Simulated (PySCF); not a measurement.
# NF3 (nitrogen trifluoride): levels of theory compared

Aim: a comparison of 6 runs (BHLYP/cc-pVTZ, CAM-B3LYP/cc-pVTZ, M06-2X/cc-pVTZ, revPBE/cc-pVTZ, wB97X/cc-pVTZ, CCSD(T)/cc-pVTZ) of NF3 (nitrogen trifluoride). The job is set up through a Python script.

The calculation is run with PySCF 2.14.0.

2 further runs of the same task are left out: 2 set aside as unsound or not needed.

**What is known from experiment.**

NF₃ is a trigonal pyramid with three equivalent N–F single bonds and a lone pair on nitrogen. Reference works give the bond length as 1.371 Å [4], 1.37 Å [5] and 1.36 ± 0.02 Å [6], and the F–N–F angle as 102.1° [5], 102.3° [7] and 102.5 ± 1.5° [6]. These compiled geometries are a guide rather than a fine test.

The compiled rotational constants are more precise: B₀ = 0.356282 cm⁻¹ for the ¹⁴N species [9], and 10680.96 MHz perpendicular to the symmetry axis, from rotational spectroscopy [10]. After conversion of units they agree to about one part in 10⁵. A bond length of 1.371 Å with an angle of 102.1° reproduces them to about 0.1%, whereas 1.36 Å with 102.5° gives a constant more than 1% too large, though still within the uncertainty of that bond length.

Two compiled fundamentals belong to the N–F stretches: ν₁, the symmetric one, at 1032 cm⁻¹ and ν₃, the degenerate one, at 905 cm⁻¹ [13].

The mean N–F bond energy is compiled as 66.7 kcal/mol [8]. Removing the first fluorine, NF₃ → NF₂ + F, takes 58.4 ± 4.4 kcal/mol [3], a different quantity. This was derived through a thermochemical cycle from the N₂F₄ dissociation enthalpy, measured by mass spectrometry, and literature formation enthalpies, among them −29.7 ± 1.8 kcal/mol for NF₃, quoted from earlier work [3].

For the formation enthalpy of the gas, reference works give a standard value of −132.1 kJ/mol [1], about −32 kcal/mol, and −30.06 ± 0.3 kcal/mol for the ideal gas at 0 K [2]. The gap between these two has the sign and rough size expected for warming from 0 K to room temperature. Putting the standard value into the cycle would raise the first dissociation energy by about 2 kcal/mol, well inside its uncertainty.

A static calculation should give harmonic stretching wavenumbers roughly 20 cm⁻¹ above the fundamentals, an equilibrium rotational constant slightly above B₀, and an atomisation energy larger by the zero-point energy, roughly 6 kcal/mol.

The compiled dipole moments are small and close together: 0.23 D [5], 0.235 D [11] and 0.24 D [12]. Reference works also give a ¹⁴N quadrupole coupling with a magnitude of 7.07 MHz in the gas [14] (the constant along the symmetry axis is negative) and an average ground-state dipole polarizability of 3.62 × 10⁻²⁴ cm³ [15]. The latter is a static value that likely includes a vibrational part, so a purely electronic polarizability should come out clearly lower. The compiled first ionisation energy, 13.2 eV [16], is an old value; the modern one is near 13 eV.

Sources

[1] a printed reference work, on standard thermodynamic data of inorganic substances
[2] a printed reference work, on enthalpies of formation of small gas molecules
[3] "Mass Spectrometric Study of NF2, NF3, N2F2, and N2F4" (1961, doi:10.6028/jres.065A.041)
[4] a printed reference work, on bond lengths, covalent radii and electronegativity differences
[5] a printed reference work, on dipole moments and bond data of small molecules
[6] a printed reference work, on bond lengths and angles of inorganic molecules
[7] a printed reference work, on bond angles and electron pair repulsion in molecules
[8] a printed reference work, on polar covalence and bond energies of gaseous halides
[9] a printed reference work, on rotational constants and geometries of four-atomic molecules
[10] a printed reference work, on rotational energy levels of symmetric rotor molecules
[11] a printed reference work, on permittivity and dipole moments of gases
[12] a printed reference work, on molecular shape and dipole moments of molecules
[13] a printed reference work, on rotational constants, vibrational frequencies and rotation barriers of molecules
[14] a printed reference work, on nuclear quadrupole resonance of inorganic compounds
[15] a printed reference work, on average electric dipole polarizabilities of molecules
[16] a printed reference work, on ionisation energies of atoms and small molecules

This is context; the session makes no direct comparison.

## (1) The system as given

NF3: 4 atoms, total charge 0, spin state singlet. SMILES: `FN(F)F`. The shape is that of a GFN2-xTB optimisation.

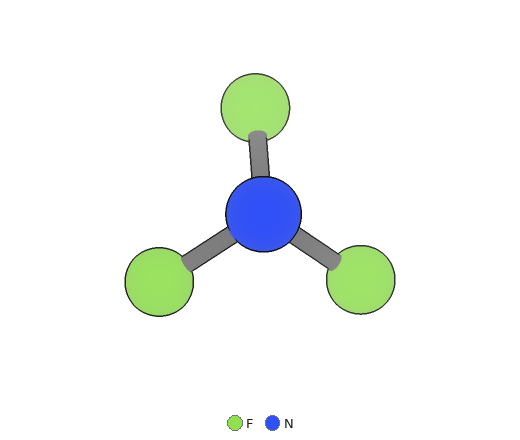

The structure, seen from a chosen angle (fluorine green, nitrogen blue).

## (2) The energy at BHLYP/cc-pVTZ (run 1)

The input, run.py:

```python
# FN(F)F
from pyscf import gto, dft

mol = gto.M(
    atom='''
F      1.177394    -0.001058     2.022914
N      0.644964    -0.135380    -0.485735
F     -1.201507    -1.916711    -0.601141
F     -0.620851     2.053169    -0.936038
''',
    verbose=3,
    basis='cc-pvtz',
    unit='bohr',
    max_memory=1860,
)

myscf = dft.RKS(mol, xc='bhandhlyp')
myscf.grids.level = 5
myscf.conv_tol = 1e-10
myscf.kernel()
if not myscf.converged:
    myscf = myscf.newton().run(myscf.mo_coeff, myscf.mo_occ)

e_final = myscf.e_tot
print('Final energy', e_final)
```

Run with:

```
$ OMP_NUM_THREADS=1 python run.py
```

What it wrote:

```text
converged SCF energy = -354.067673430966
Final energy -354.0676734309662
```

Wall time 38 s (1 thread of Intel Xeon at 2.50GHz (Skylake/Cascade Lake), shared host); peak memory 0.65 GiB.

## (3) The energy at CAM-B3LYP/cc-pVTZ (run 2)

The input, geometry.xyz:

```xyz
4
F3N
F      0.623050    -0.000560     1.070480
N      0.341300    -0.071640    -0.257040
F     -0.635810    -1.014280    -0.318110
F     -0.328540     1.086490    -0.495330
```

The input, calc.py:

```python
from pyscf import gto, dft

mol = gto.M(
    atom='geometry.xyz',
    verbose=4,
    basis='cc-pvtz',
    spin=0,
    max_memory=1860,
)

mf = dft.RKS(mol, xc='cam-b3lyp')
mf.conv_tol = 1e-10
mf.grids.level = 5
mf.kernel()
if not mf.converged:
    mf = mf.newton().run(mf.mo_coeff, mf.mo_occ)

e_final = mf.e_tot
print('E = %.10f Eh' % e_final)
```

Run with:

```
$ OMP_NUM_THREADS=1 python calc.py
```

What it wrote:

```text
PySCF version 2.14.0

[... 74 lines left out ...]
converged SCF energy = -354.136618790798
E = -354.1366187908 Eh
```

It took 69 s on 1 thread of Intel Xeon at 2.50GHz (Skylake/Cascade Lake), shared host; peak memory 0.65 GiB.

## (4) A single-point energy at M06-2X/cc-pVTZ (run 3)

The input, job.py:

```python
from pyscf import gto, dft

molecule = gto.M(
    atom='''
F        0.623050      -0.000560       1.070480
N        0.341300      -0.071640      -0.257040
F       -0.635810      -1.014280      -0.318110
F       -0.328540       1.086490      -0.495330
''',
    basis='cc-pvtz',
    max_memory=1860,
    verbose=3,
    spin=0,
)

mf = dft.RKS(molecule)
mf.xc = 'm06-2x'
mf.grids.level = 5
mf.conv_tol = 1e-10
mf.kernel()
if not mf.converged:
    mf = mf.newton().run(mf.mo_coeff, mf.mo_occ)

etot = mf.e_tot
print('Final energy', etot)
```

Run with:

```
$ OMP_NUM_THREADS=1 python job.py
```

What it wrote:

```text
converged SCF energy = -354.103445736627
Final energy -354.10344573662746
```

It took 58 s on 1 thread of Intel Xeon at 2.50GHz (Skylake/Cascade Lake), shared host; peak memory 0.69 GiB.

Runs 4 to 5 aren't shown in full; the table further down has their settings and results.

## (5) A single-point energy at CCSD(T)/cc-pVTZ (run 6)

The input, run.py:

```python
# FN(F)F
from pyscf import gto, scf, cc

mol = gto.M(
    atom='''
F      1.177394    -0.001058     2.022914
N      0.644964    -0.135380    -0.485735
F     -1.201507    -1.916711    -0.601141
F     -0.620851     2.053169    -0.936038
''',
    unit='bohr',
    spin=0,
    verbose=3,
    max_memory=1860,
    basis='cc-pvtz',
)

mf = scf.RHF(mol)
mf.conv_tol = 1e-10
mf.kernel()
if not mf.converged:
    mf = mf.newton().run(mf.mo_coeff, mf.mo_occ)

mycc = cc.CCSD(mf, frozen=4)
mycc.kernel()
e_t = mycc.ccsd_t()
etot = mycc.e_tot + e_t
print('E(%s) = %.9f' % ('CCSD(T)', etot))
```

Run with:

```
$ OMP_NUM_THREADS=1 python run.py
```

What it wrote:

```text
converged SCF energy = -352.678248509086
E(CCSD) = -353.6443928066514  E_corr = -0.9661442975653601
CCSD(T) correction = -0.035159437823353
E(CCSD(T)) = -353.679552244
```

Run time: 5.5 min. Hardware: 1 thread of Intel Xeon at 2.50GHz (Skylake/Cascade Lake), shared host; peak memory 1.8 GiB.

## (6) The series

```
run              level  integration grid  frozen core orbitals  energy (Eh)  dipole moment (D) of the reference  HOMO energy (eV)  LUMO energy (eV)  wall time
  1      BHLYP/cc-pVTZ                 5                     –  -354.067673                                0.15            -11.89              2.75       38 s
  2  CAM-B3LYP/cc-pVTZ                 5                     –  -354.136619                                0.08            -11.52              2.34       69 s
  3     M06-2X/cc-pVTZ                 5                     –  -354.103446                                0.14            -11.86              2.56       58 s
  4     revPBE/cc-pVTZ                 5                     –  -354.122966                                0.02             -7.88             -0.34       39 s
  5      wB97X/cc-pVTZ                 5                     –  -354.143370                                0.07            -12.49              3.69       69 s
  6    CCSD(T)/cc-pVTZ                 –                     4  -353.679552                                0.28            -14.94              6.84    5.5 min
```

## (7) Results

| quantity | value |
| --- | --- |
| run 6: total energy | -353.67955 Eh |
| run 6: dipole moment (Hartree–Fock density) | 0.28 D |
| run 6: HOMO energy (Hartree–Fock orbitals) | -14.94 eV |
| run 6: LUMO energy (Hartree–Fock orbitals) | 6.84 eV |
| run 6: HOMO–LUMO gap (Hartree–Fock orbitals) | 21.77 eV |
| run 6: correlation energy (4 core orbitals frozen) | -1001.3 mEh |
| run 6: (T) correction | -35.16 mEh |
| run 6: T1 diagnostic | 0.015 |

Over runs 1, 2, 3, 4, 5 the dipole moment (its size) runs from 0.02 D (revPBE/cc-pVTZ) to 0.15 D (BHLYP/cc-pVTZ). The two dipoles point in opposite directions. Over runs 1, 2, 3, 4, 5 the HOMO–LUMO gap runs from 7.54 eV (revPBE/cc-pVTZ) to 16.17 eV (wB97X/cc-pVTZ). Totals of different functionals can't be ranked against each other. All runs together took 10 min, the longest 5.5 min.
